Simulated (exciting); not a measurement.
# ZnS (F-43m) in exciting: notebook, part 2 of 2

exciting sodium. Earlier steps stand in the parts before.

**3. TDDFT spectrum, PBEsol**

Input file run_exciting.py:

```python
import subprocess
import xml.etree.ElementTree as ET
from ase.io import read
from ase.units import Bohr

atoms = read("POSCAR")
rmt = {'Zn': 2.0, 'S': 1.9}  # bohr
tasks = """
<groundstate do="fromscratch" ngridk="6 6 6" rgkmax="7" gmaxvr="14" lmaxapw="10" lmaxmat="10" lmaxvr="8" xctype="GGA_PBE_SOL" stype="Gaussian" swidth="0.00018375" nempty="10" ValenceRelativity="iora*" epsengy="1e-05" epspot="1e-05" maxscl="60" outputlevel="normal"/>
<xs xstype="TDDFT" ngridk="7 7 7" vkloff="0.097 0.273 0.493" nempty="30" gqmax="2" broad="0.007" scissor="0.018375" tevout="true">
  <energywindow intv="0 0.7" points="250"/>
  <tddft fxctype="RBO"/>
  <qpointset>
    <qpoint>0 0 0</qpoint>
  </qpointset>
</xs>
"""

root = ET.Element("input")
ET.SubElement(root, "title").text = "ZnS"
structure = ET.SubElement(root, "structure", speciespath="./", tshift="false")
crystal = ET.SubElement(structure, "crystal", scale="1.0")
for vector in atoms.cell / Bohr:
    ET.SubElement(crystal, "basevect").text = " ".join(f"{x:.12f}" for x in vector)
symbols = atoms.get_chemical_symbols()
for element in dict.fromkeys(symbols):
    species = ET.SubElement(structure, "species", speciesfile=element + ".xml", rmt=str(rmt[element]))
    for symbol, position in zip(symbols, atoms.get_scaled_positions(wrap=False)):
        if symbol == element:
            ET.SubElement(species, "atom", coord=" ".join(f"{x:.12f}" for x in position))
root.extend(ET.fromstring("<tasks>" + tasks + "</tasks>"))
ET.indent(root)
ET.ElementTree(root).write("input.xml")
subprocess.run(["exciting_smp"], check=True)
```

Input file POSCAR:

```
ZnS
1.0
    0.0000000000      2.7020000000      2.7020000000
    2.7020000000      0.0000000000      2.7020000000
    2.7020000000      2.7020000000      0.0000000000
Zn S
1 1
Direct
    0.7500000000      0.7500000000      0.7500000000
    0.0000000000      0.0000000000      0.0000000000
```

Potentials or basis: all-electron LAPW+lo, shipped species files, valence relativity iora*.

On the command line:

```console
$ OMP_NUM_THREADS=1 python run_exciting.py
```

The program printed:

```text
================================================================================
EXCITING SODIUM started
All units are atomic (Hartree, Bohr, etc.)
================================================================================

********************************************************************************
* Ground-state run starting from atomic densities                              *
********************************************************************************

++++++++++++++++++++++++++++++++++++++++++++++++++++++++++++++++++++++++++++++++
+ Starting initialization                                                      +
++++++++++++++++++++++++++++++++++++++++++++++++++++++++++++++++++++++++++++++++

 Lattice vectors (cartesian) :
      0.0000000000      5.1060399920      5.1060399920
      5.1060399920      0.0000000000      5.1060399920
      5.1060399920      5.1060399920      0.0000000000

 Reciprocal lattice vectors (cartesian) :
     -0.6152698879      0.6152698879      0.6152698879
      0.6152698879     -0.6152698879      0.6152698879
      0.6152698879      0.6152698879     -0.6152698879

 Unit cell volume                           :     266.2457179279
 Brillouin zone volume                      :       0.9316589779

 Species :    1 (Zn)
     parameters loaded from                 :    Zn.xml
     name                                   :    zinc
     nuclear charge                         :     -30.00000000
     electronic charge                      :      30.00000000
     atomic mass                            :  119198.67800000
     muffin-tin radius                      :       2.00000000
     # of radial points in muffin-tin       :     350

     atomic positions (lattice) :
       1 :   0.75000000  0.75000000  0.75000000

 Species :    2 (S)
     parameters loaded from                 :    S.xml
     name                                   :    sulphur
     nuclear charge                         :     -16.00000000
     electronic charge                      :      16.00000000
     atomic mass                            :   58452.74216000
     muffin-tin radius                      :       1.90000000
     # of radial points in muffin-tin       :     300

     atomic positions (lattice) :
       1 :   0.00000000  0.00000000  0.00000000

 Total number of atoms per unit cell        :       2

 Spin treatment                             :    spin-unpolarised

 Number of Bravais lattice symmetries       :      48
 Number of crystal symmetries               :      24

 k-point grid                               :       6    6    6
 Total number of k-points                   :      22
 k-point set is reduced with crystal symmetries

 R^MT_min * |G+k|_max (rgkmax)              :       7.00000000
 Species with R^MT_min                      :       2 (S)
 Maximum |G+k| for APW functions            :       3.68421053
 Maximum |G| for potential and density      :      14.00000000

 G-vector grid sizes                        :      36    36    36
 Total number of G-vectors                  :   12339

 Maximum angular momentum used for
     APW functions                          :      10
     computing H and O matrix elements      :      10
     potential and density                  :       8
     inner part of muffin-tin               :       2

 Total nuclear charge                       :     -46.00000000
 Total electronic charge                    :      46.00000000
 Total core charge                          :      22.00000000
 Total valence charge                       :      24.00000000

 Number of empty states                     :      10
 Total number of valence states             :      23

 Maximum Hamiltonian size                   :     249
 Maximum number of plane-waves              :     233
 Total number of local-orbitals             :      16

 Exchange-correlation type                  :      22
     PBEsol, Phys. Rev. Lett. 100, 136406 (2008)
     Generalised gradient approximation (GGA)

 Smearing scheme                            :    Gaussian
 Smearing width                             :       0.00018375

 Using multisecant Broyden potential mixing

++++++++++++++++++++++++++++++++++++++++++++++++++++++++++++++++++++++++++++++++
+ Ending initialization                                                        +
++++++++++++++++++++++++++++++++++++++++++++++++++++++++++++++++++++++++++++++++

********************************************************************************
* Groundstate module started                                                   *
********************************************************************************
 Output level for this task is set to normal

++++++++++++++++++++++++++++++++++++++++++++++++++++++++++++++++++++++++++++++++
+ Self-consistent loop started                                                 +
++++++++++++++++++++++++++++++++++++++++++++++++++++++++++++++++++++++++++++++++
 Density and potential initialised from atomic data

++++++++++++++++++++++++++++++++++++++++++++++++++++++++++++++++++++++++++++++++
+ SCF iteration number :    1                                                  +
++++++++++++++++++++++++++++++++++++++++++++++++++++++++++++++++++++++++++++++++
 Total energy                               :     -2189.66989914
 _______________________________________________________________
 Fermi energy                               :         0.16184786
 Kinetic energy                             :      2229.96144033
 Coulomb energy                             :     -4324.47713091
 Exchange energy                            :       -92.77469728
 Correlation energy                         :        -2.37951127
[... 394 lines left out ...]
 Estimated fundamental gap                  :         0.07187645
        valence-band maximum at    1      0.0000  0.0000  0.0000
     conduction-band minimum at    1      0.0000  0.0000  0.0000

 RMS change in effective potential (target) :  0.218546E-07  ( 0.100000E-04)
 Absolute change in total energy   (target) :  0.190272E-05  ( 0.100000E-04)
 Charge distance                   (target) :  0.274684E-08  ( 0.100000E-04)

++++++++++++++++++++++++++++++++++++++++++++++++++++++++++++++++++++++++++++++++
| Convergency criteria checked for the last 2 iterations                       +
| Convergence targets achieved. Performing final SCF iteration                 +
++++++++++++++++++++++++++++++++++++++++++++++++++++++++++++++++++++++++++++++++
 Total energy                               :     -2193.33079662
 _______________________________________________________________
 Fermi energy                               :         0.16494226
 Kinetic energy                             :      2227.55410954
 Coulomb energy                             :     -4325.63812617
 Exchange energy                            :       -92.86380807
 Correlation energy                         :        -2.38297192

 DOS at Fermi energy (states/Ha/cell)       :         0.00000000

 Electron charges :
     core                                   :        22.00000000
     core leakage                           :         0.00138760
     valence                                :        24.00000000
     interstitial                           :         4.31358200
     charge in muffin-tin spheres :
                  atom     1    Zn          :        28.11677775
                  atom     2     S          :        13.56964025
     total charge in muffin-tins            :        41.68641800
     total charge                           :        46.00000000

 Estimated fundamental gap                  :         0.07187645
        valence-band maximum at    1      0.0000  0.0000  0.0000
     conduction-band minimum at    1      0.0000  0.0000  0.0000

++++++++++++++++++++++++++++++++++++++++++++++++++++++++++++++++++++++++++++++++
+ Self-consistent loop stopped                                                 +
++++++++++++++++++++++++++++++++++++++++++++++++++++++++++++++++++++++++++++++++
 STATE.OUT is written

********************************************************************************
* Groundstate module stopped                                                   *
********************************************************************************

================================================================================
| EXCITING SODIUM stopped                                                      =
================================================================================
```

Wall time 4.1 min (1 thread of AMD EPYC 7R43 (Zen 3), shared host); peak memory 0.35 GiB.

What came out:

```
Band gap on the k mesh                            : 1.96 eV, direct
All electrons inside the program's atomic spheres : Zn 28.12; S 13.57 (radii Zn 2.0, S 1.9 bohr)
```

Levels at points of the mesh, in eV from the valence-band top:
| k point | band 9 | band 10 | band 11 | band 12 | band 13 | band 14 | band 15 | band 16 |
| --- | --- | --- | --- | --- | --- | --- | --- | --- |
| (0.00, 0.00, 0.00) | -5.88 | 0.00 | 0.00 | 0.00 | 1.96 | 6.27 | 6.27 | 6.27 |
| (0.50, 0.00, 0.00) | -5.68 | -5.36 | -0.88 | -0.88 | 3.18 | 6.81 | 6.81 | 8.70 |
| (0.50, 0.50, 0.00) | -5.67 | -4.62 | -2.25 | -2.25 | 3.24 | 3.96 | 10.81 | 11.83 |

Dielectric function (mean over the directions given):
| energy (eV) | real part | imaginary part |
| --- | --- | --- |
| 0.30 | 6.49 | 0.02 |
| 0.91 | 6.64 | 0.07 |
| 1.52 | 6.98 | 0.15 |
| 2.21 | 7.79 | 0.36 |
| 2.82 | 8.76 | 1.84 |
| 3.50 | 9.07 | 2.90 |
| 4.11 | 9.97 | 5.36 |
| 4.80 | 6.43 | 9.34 |
| 5.41 | 5.19 | 7.55 |
| 6.10 | 4.08 | 12.41 |
| 6.70 | -2.29 | 7.73 |
| 7.31 | -1.13 | 5.01 |
| 8.00 | -0.61 | 5.12 |
| 8.61 | -1.73 | 4.36 |
| 9.30 | -1.67 | 3.26 |
| 9.90 | -1.38 | 2.50 |
| 10.59 | -0.92 | 2.09 |
| 11.20 | -0.95 | 2.07 |
| 11.89 | -0.80 | 1.55 |
| 12.50 | -0.55 | 1.46 |
| 13.11 | -0.58 | 1.32 |
| 13.79 | -0.48 | 1.10 |
| 14.40 | -0.44 | 0.96 |
| 15.09 | -0.34 | 0.71 |
| 15.70 | -0.18 | 0.61 |
| 16.38 | -0.03 | 0.53 |
| 16.99 | 0.06 | 0.49 |
| 17.68 | 0.17 | 0.45 |
| 18.29 | 0.28 | 0.42 |
| 18.97 | 0.35 | 0.46 |

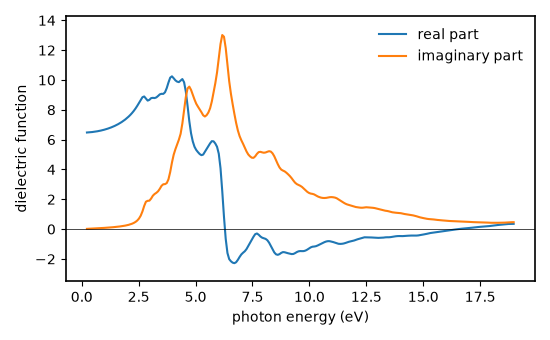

The dielectric function.

Caveat: the scissor shift is a trial value, not fitted to this crystal; spectra need much finer meshes, so this one isn't converged.

**4. Comparison with measurements**

Step 2. Against the measured gap of ZnS, 3.85 eV (direct; 19 K; quoted in “Electronic, vibrational, and thermodynamic properties of ZnS (zincblende and rocksalt structure)”, 2009, arxiv:0911.5022), the calculated 2.09 eV is off by -1.76 eV. The value is that of PBE, without temperature or zero-point motion. Semilocal functionals fall short of measured gaps as a rule. A measured high-frequency dielectric constant of ZnS is 5.14 (a printed reference work, monograph); the calculated 5.73 misses it by +11.4 %.

Step 3. Measured gap of ZnS: 3.85 eV (direct; 19 K; quoted in “Electronic, vibrational, and thermodynamic properties of ZnS (zincblende and rocksalt structure)”, 2009, arxiv:0911.5022). This calculation gives 1.96 eV (-1.89 eV). The value is that of PBEsol, without temperature or zero-point motion. Semilocal functionals fall short of measured gaps as a rule.
